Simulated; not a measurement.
# Y (101): surface energy and levels, part 2 of 2

Aim: for Y, compute energy, relaxation and work function or band edges of the (101) face.

DFT PBE, scalar-relativistic, plane waves, PAW.

### 5 All atoms of the slab relaxed

File input.yaml:

```yaml
crystal:
  lattice:
    - [3.6571046507, 0.0, 0.0]
    - [-1.8285523254, 6.4981409309, 0.0]
    - [0.0, 0.0, 18.2264137886]
  atoms:
    - { symbol: "Y", position: [0.7932656499, 0.5865312999, 0.4114907127] }
    - { symbol: "Y", position: [0.0630616087, 0.1261232175, 0.4367790805] }
    - { symbol: "Y", position: [0.4120414028, 0.8240828057, 0.5632209195] }
    - { symbol: "Y", position: [0.6818373616, 0.3636747233, 0.5885092873] }
basis:
  ecutwfc: 420
kpoints:
  mp_grid: { grid: [10, 6, 1] }
hamiltonian:
  xc: pbe
scf:
  occupations: { method: gaussian, width: 0.1 }
output:
  forces: true
  eigenvalues: true
  write_density: true
  write_potential: true
  elf: true
  volumetric_format: npy
relax:
  adjacent_minimum: "off"
  f_tol: 0.02
  max_steps: 60
efield:
  axis: 3
  dipole_correction: true
```

Run with:

```bash
$ dft run input.yaml --threads 1 --pin off --max-ram 2560MiB --backend cpu --events-out ev --progress --plain --runs-dir out
```

Standard output:

```text
Warning: crystal.symmetry: narrowed to the stabiliser of the k-point mesh — unitary ops 2 → 1; excluded 1 operation that carries a point of the 10×6×1 mesh (shift [0, 0, 0]) off the mesh (the run samples exactly the mesh kpoints.mp_grid names, as under crystal.symmetry.detect: false, and its converged state has the mesh's symmetry, not the crystal's; ε∞, the Born charges and the force constants of a linear response (`dielectric:` by the response, `phonons.method: dfpt`) are averaged over those of the crystal's operations that the state keeps within a tolerance, where `mesh_tensors`, `unaveraged_element` or `gamma_mean_max_change_ev_ang2` stands beside them; a row that `dielectric.field_direction` solves alone is averaged likewise, with nothing beside; a Γ-centred mesh of equal divisions is mapped onto itself by every operation and keeps the whole group, as does a half-shifted one under kpoints.further_shifts: images)
Warning: RAYON_NUM_THREADS=1 ignored (pool sized by the plan → 1); use --threads N
Engine: dft, x86_64-unknown-linux-gnu
Pseudopotentials: kind: paw
Pseudopotential: Y, paw, valence charge 11, recommended cutoff 420 eV (normal), Y.paw
Functional definition: PBE
  parameter kappa = 0.804
  parameter beta = 0.06672455060314922
  exchange = pbe_x(kappa = kappa, mu = beta*pi^2/3)
  correlation = pbe_c(beta = beta)
Crystal: 4 atoms, lattice volume = 433.139 Å³
Basis set: ecut = 420 eV, 8475 PW (Γ), exchange–correlation on 50×96×250 points (8 copies of the dense FFT grid, shifted against one another)
Bands: 27, of which v1, the nominal top of the filled ones, is band 22 counted from 1 (21 counted from 0)
Symmetry: 1 space group operations
k-points: 32 of 60 (time reversal used)
Non-local potential: Y, projectors of the file, l = 0: 3, l = 1: 2, l = 2: 2, l = 3: 1
PAW form: soft (Blöchl's): semilocal exchange-correlation on the pseudo side does not see the compensation charge
PAW one-centre angular grid: Y, 590 points (default); XC on 64 Gauss nodes
Initial density: superposition of atomic densities (neutral atoms: chi_scale 0, normalization atom), corrected by the library's trained network
Initial wavefunctions: pseudopotential atomic-orbital guess
Functional: x = pbe(κ = 0.804, μ = 0.2195149727645171), c = pbe(β = 0.06672455060314922)
SCF iter   1: F=—  HF=-15391.740933 eV  |F-HF|=—  |Δ(HF+E_count)|=         —  Δρ=2.75e-3  dr2=1.03e-1  ethr=1.77e-3  p=0.000 e·Å  D=1.09e-14 V/Å  ΔV_dip=-0.00 eV  dr2_dipole=8.91e-8  V_vac-E_F(+/−)=2.90/2.90 eV  ⟨swp⟩=8.7  Hψ=4276  notcnv=0
efield: sawtooth ramp at fractional position 0.9500 (placed from the atoms, in the widest stretch of the axis that holds none; the zero of the levels goes with the place), width 0.1000; the density the first Hamiltonian is built on has a dipole p = 0.000 e·Å; the dipole correction subtracts the counter field D = 1.09e-14 V/Å, which shifts the + side's vacuum level by -0.00 eV against the − side's; the planar-averaged density in the ramp window peaks in size at 1.2e-4 e/Å³
preconditioner: auto → LDOS  [metal: Δε(μ)=0.005 eV  Ē_g=1.667 eV  σ=0.100 eV  W_gap=0.03  n_scr=40 (ndim 8)  ℏωp=6.2 eV  f_vac=0.560  D(μ)=11.29/eV (n_scr^D=72)  β→1.0]
SCF iter   2: F=—  HF=-15391.740532 eV  |F-HF|=—  |Δ(HF+E_count)|=   4.01e-4  Δρ=1.17e-3  dr2=2.52e-2  ethr=2.34e-4  p=0.000 e·Å  D=1.22e-5 V/Å  ΔV_dip=-0.00 eV  dr2_dipole=5.58e-7  V_vac-E_F(+/−)=3.09/3.09 eV  ⟨swp⟩=2.7  Hψ=1700  notcnv=0
SCF iter   3: F=—  HF=-15391.739047 eV  |F-HF|=—  |Δ(HF+E_count)|=   1.48e-3  Δρ=4.86e-4  dr2=4.36e-3  ethr=5.72e-5  p=-0.000 e·Å  D=-4.60e-6 V/Å  ΔV_dip=0.00 eV  dr2_dipole=1.54e-9  V_vac-E_F(+/−)=3.10/3.10 eV  ⟨swp⟩=2.1  Hψ=1398  notcnv=0
SCF iter   4: F=—  HF=-15391.739039 eV  |F-HF|=—  |Δ(HF+E_count)|=   7.77e-6  Δρ=2.05e-4  dr2=2.93e-4  ethr=9.91e-6  p=-0.000 e·Å  D=-2.03e-6 V/Å  ΔV_dip=0.00 eV  dr2_dipole=6.19e-13  V_vac-E_F(+/−)=3.12/3.12 eV  ⟨swp⟩=2.9  Hψ=1481  notcnv=0
SCF iter   5: F=—  HF=-15391.739105 eV  |F-HF|=—  |Δ(HF+E_count)|=   6.57e-5  Δρ=4.94e-5  dr2=2.87e-5  ethr=6.66e-7  p=-0.000 e·Å  D=-2.46e-6 V/Å  ΔV_dip=0.00 eV  dr2_dipole=6.69e-12  V_vac-E_F(+/−)=3.13/3.13 eV  ⟨swp⟩=2.9  Hψ=1681  notcnv=0
SCF iter   6: F=-15391.739123 eV  HF=-15391.739124 eV  |F-HF|=6.65e-7  |Δ(HF+E_count)|=   1.91e-5  Δρ=1.95e-5  dr2=4.39e-6  ethr=2.27e-8  p=-0.000 e·Å  D=-1.07e-6 V/Å  ΔV_dip=0.00 eV  dr2_dipole=7.02e-10  V_vac-E_F(+/−)=3.14/3.14 eV  ⟨swp⟩=17.6  Hψ=8232  notcnv=0
SCF 1 converged in 6 iterations: F = -15391.739123 eV  dr2 = 4.39e-6
  Residual-converged pass: ⟨swp⟩=1.0  Hψ=992  notcnv=0  max |occ|·‖R‖ = 6.9e-9 eV (tolerance 1.0e-8 eV)  dr2=4.39e-6  dr2_onsite=3.32e-8  max |Δocc| = 8.0e-10
relax step   1: F+E_penalty+E_count = -15391.73912316 eV  Δ(F+E_penalty+E_count) = +0.000e0 eV  max|allowed force component| = 5.955e-1 eV/Å  Δτ_max = 0.0000 Å  (6 SCF iters, dr2 threshold 1.00e-5 eV, accepted)
[... 12 lines left out ...]
relax step   2: F+E_penalty+E_count = -15391.89262765 eV  Δ(F+E_penalty+E_count) = -1.535e-1 eV  max|allowed force component| = 1.804e-1 eV/Å  Δτ_max = 0.1587 Å  (6 SCF iters, dr2 threshold 2.22e-5 eV, accepted)
[... 10 lines left out ...]
relax step   3: F+E_penalty+E_count = -15391.90274624 eV  Δ(F+E_penalty+E_count) = -1.012e-2 eV  max|allowed force component| = 3.835e-2 eV/Å  Δτ_max = 0.0397 Å  (7 SCF iters, dr2 threshold 2.03e-6 eV, accepted)
[... 9 lines left out ...]
relax step   4: F+E_penalty+E_count = -15391.90324665 eV  Δ(F+E_penalty+E_count) = -5.004e-4 eV  max|allowed force component| = 1.080e-2 eV/Å  Δτ_max = 0.0092 Å  (6 SCF iters, accepted)
WARN: The output density's exchange-correlation potential varies sharply where the density is thin. Do not read a vacuum level from v_tot or v_xc, or from such a field of the output density. On a cell that repeats whose density bears no net charge and no dipole along the vacuum's axis use v_es (v_loc + v_h of the components); under efield.dipole_correction with no amplitude use v_es + v_field, which holds any external_charges[].barrier, or the levels of the report's work_function block, which leave it out; under a non-zero efield.amplitude the vacuum is tilted and has no level; on a cell that repeats and bears such a dipole with no correction it is tilted too, and efield.dipole_correction with no amplitude gives each side of its ramp a level where efield: is served; in a cell that repeats whose density bears a net charge (total_charge, or a fill off its count) it is curved and has none; of a slab under crystal.periodic whose density bears no net charge use v_es, which has a level on each side, short of where the two are joined; of another it falls or rises all the way out and has none; of a slab beside external_charges read slab_vacuum_level instead, which it has where they leave it neutral. The grid or the basis barely resolves most such structure, and the values can differ between equally converged runs; as a rule a tighter scf.convergence.dr2_threshold does not remove it. Where the density itself ripples (under the LDA too) a higher basis.ecutwfc lessens it. The files hold the spikes' plane waves up to the density's cutoff. Files: v_tot_of_output_density and the like, and their columns of v_z.tsv (output.write_potential); v_xc_of_output_density and the like, and their columns of v_comp_z.tsv (output.write_potential_components). Measured: with its Gaussian average of σ = 0.25 Å subtracted twice, the exchange-correlation potential is over 0.1 eV at 994 of the grid points where the equally averaged density (valence and model cores) is under 1e-3 e/Å³, and 0.639 eV at the most among them, at an averaged density of 1.8e-7 e/Å³. The input density's (outcome.potential() and, of a run that writes arrays, v_tot and v_xc) is over 0.1 eV, so measured, at 2 points of its own thin density, 0.122 eV at the most. See output.write_potential in the manual, Limitations
SCF converged after 6 iterations
Free energy (F): -15391.903247 eV
Harris-Foulkes:  -15391.903247 eV  (|F-HF|=1.47e-8)
Internal energy: -15391.846535 eV  (E = F + TS)
E sigma→0 (E₀):  -15391.874891 eV
Entropy (-TS):   -0.056712 eV (-14.178 meV/atom)
Fermi energy:    0.822000 eV
Dipole field:    D = 0.000005 V/Å  (p = 0.000012 e·Å, saw-weighted, corrected)
Work function:   Φ+ = 3.1162 eV   Φ− = 3.1164 eV
Levels:          The Fermi level and band energies are counted from a zero that moves with the ramp; work functions are not
--- Per-component energies (eV) ---
  E_band       = -869.598320
  E_kinetic    = 1215.370496
  E_local      = -14708.516719  (includes V_loc(G=0)·N_el)
  E_nonlocal   = 201.611285
  E_hartree    = 6712.678897
  E_xc         = -688.762814
  E_vxc        = -790.130618  (∫ρ·V_xc dr)
  E_paw        = -11301.578518  (= ΣΔE_a)
  E_vpaw       = -213.305111  (= ΣTr[D̂ρ^β])
  E_aug_tail   = 0.000012  (compensation charges beyond the density's cutoff)
  E_efield     = 0.000000  (sawtooth field / dipole correction)
  E_vefield    = 0.000000  (∫n·V_field dr)
  E_ewald      = 3177.350825
  E_smearing   = -0.056712  (= −TS)
  E_closure    = 0.000000  (closes the sum)
  Σ components = -15391.903247   (vs F -15391.903247, Δ=0.00e0)
--- Forces (eV/Å), atoms counted from 1 ---
  atom   1  Y      0.00012673    -0.00483926    -0.00676727
  atom   2  Y     -0.00034284     0.00078127    -0.01080319
  atom   3  Y      0.00034257    -0.00078067     0.01079548
  atom   4  Y     -0.00012669     0.00484020     0.00676458
  max |Σ_I F_I| component: 1.04e-5 eV/Å
--- Band table (eV; the first three rows and the last of 32) ---
  k-point 0: bands = ["-42.1809", "-42.1493", "-41.9830", "-41.9558", "-22.4182", "-22.3242", "-22.3191", "-22.0967", "-22.0504", "-22.0094", "-21.9902", "-21.9543", "-21.8902", "-21.8220", "-21.7605", "-21.7246", "-3.1067", "-1.5039", "-0.5543", "-0.4344", "0.7989", "0.8210", "1.1801", "1.1933", "1.4885", "1.5765", "2.1169"]
[... 3 lines left out ...]
--- Relaxed structure (4 steps of the walk, 4 accepted, 0 SCFs on fresh bases) ---
  F+E_penalty+E_count = -15391.90324665 eV   max|allowed force component| = 1.080e-2 eV/Å
  atoms:
    - { symbol: Y, position: [0.7959719040213566, 0.5912128955272749, 0.41842479576829644] }
    - { symbol: Y, position: [0.06692562297026934, 0.13412994933388564, 0.4433438642493733] }
    - { symbol: Y, position: [0.40817732627458486, 0.816075940081092, 0.5566561283557376] }
    - { symbol: Y, position: [0.6791311697337892, 0.3589932614577477, 0.5815752116265929] }
```

Run time: 3.3 min. Hardware: 1 thread of AMD EPYC 7R43 (Zen 3), shared host; peak memory 0.72 GiB.

Relaxation path:

| step | energy from step 1 (eV/cell) | largest force component (eV/Å) |
| --- | --- | --- |
| 1 | 0.0000 | 0.5955 |
| 2 | -0.1535 | 0.1804 |
| 3 | -0.1636 | 0.0384 |
| 4 | -0.1641 | 0.0108 |

Step 1 is the start.

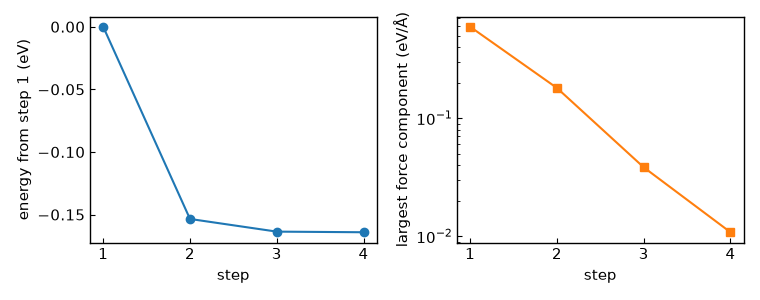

Energy and largest force along the relaxation.

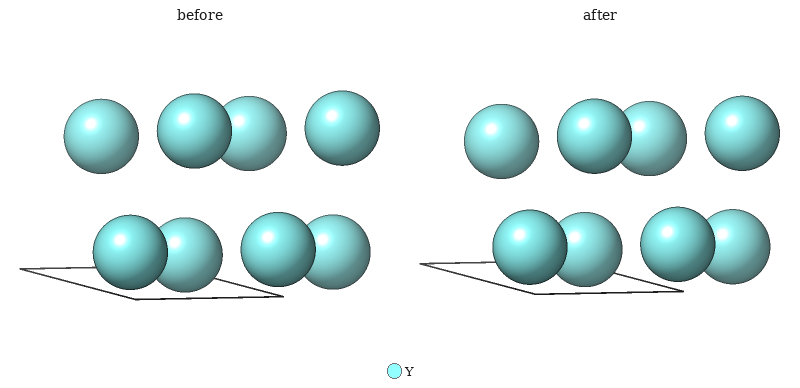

Before and after, at one scale.

Read from this run: work function 3.12 eV.

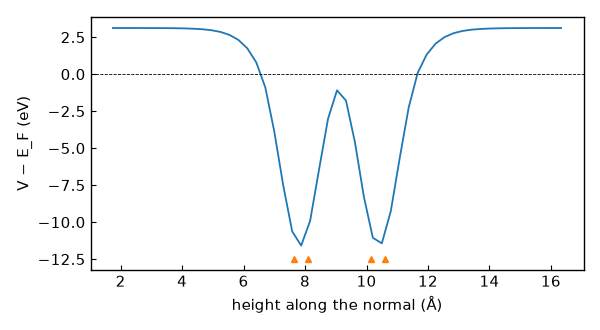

Plane-averaged electrostatic potential energy of an electron across the slab, counted from the Fermi level; triangles mark the atomic planes. The flat parts are the vacuum levels.

Axes a, b and c in the maps are those of this run's conventional cell (a, b, c = 12.996, 3.657, 18.226 Å).

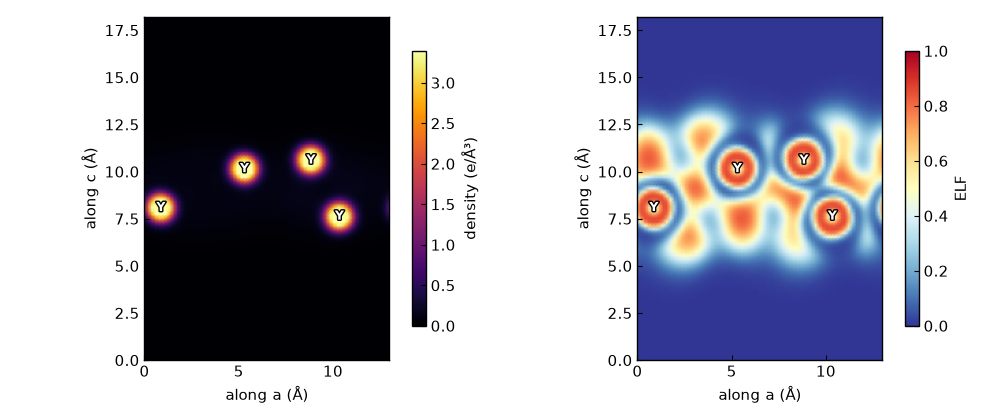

Density (left) and ELF (right) in a lattice plane of the grid's cell (edges 13.00 and 18.23 Å, at 0.000 of the third edge), which holds Y. Only atoms in the plane are labelled. Both are smooth fields of the valence electrons: close to the nuclei they are not physical.

Maxima of ELF outside the ion cores: 0.83 between the atoms, 2.5 Å from Y; 0.73 outside the outer layer, 2.4 Å from Y.

### 6 Surface energy and levels of (101)

The surface energy is (E_slab − N·E_bulk) / 2A, with N = 4 atoms and A = 23.76 Å².

|  | as cut | relaxed |
| --- | --- | --- |
| surface energy, mean of both faces | 1.00 J/m² | 0.94 J/m² |
| work function | 3.14 eV | 3.12 eV |
| dipole along +c (e·Å/cell) | 0.000 | 0.000 |

How the layers moved (bottom to top):

| plane | atoms | spacing to the next, as cut (Å) | relaxed (Å) | change (%) | rumpling (Å) |
| --- | --- | --- | --- | --- | --- |
| 1 | Y | 0.461 | 0.454 | -1.5 | 0.000 |
| 2 | Y | 2.305 | 2.065 | -10.4 | 0.000 |
| 3 | Y | 0.461 | 0.454 | -1.5 | 0.000 |
| 4 | Y |  |  |  | 0.000 |

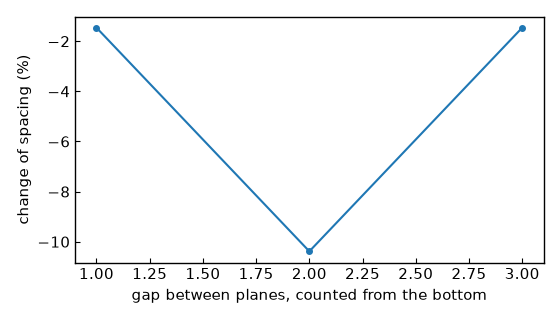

Change of each interlayer spacing on relaxation.

### 7 Results

What follows sums up all 2 parts.

```
                                quantity      value
surface energy, (101), cut with Y on top  0.94 J/m²
 work function, (101), cut with Y on top    3.12 eV
```

In words: The outermost spacing of (101) contracts by 1.5 %, and relaxation gains 0.055 J/m² a face. Another spacing, gap 2 from the bottom, changes more, by -10.4 %. Inner planes relax by over 3 % too, so the slab is too thin to hold a bulk-like region.
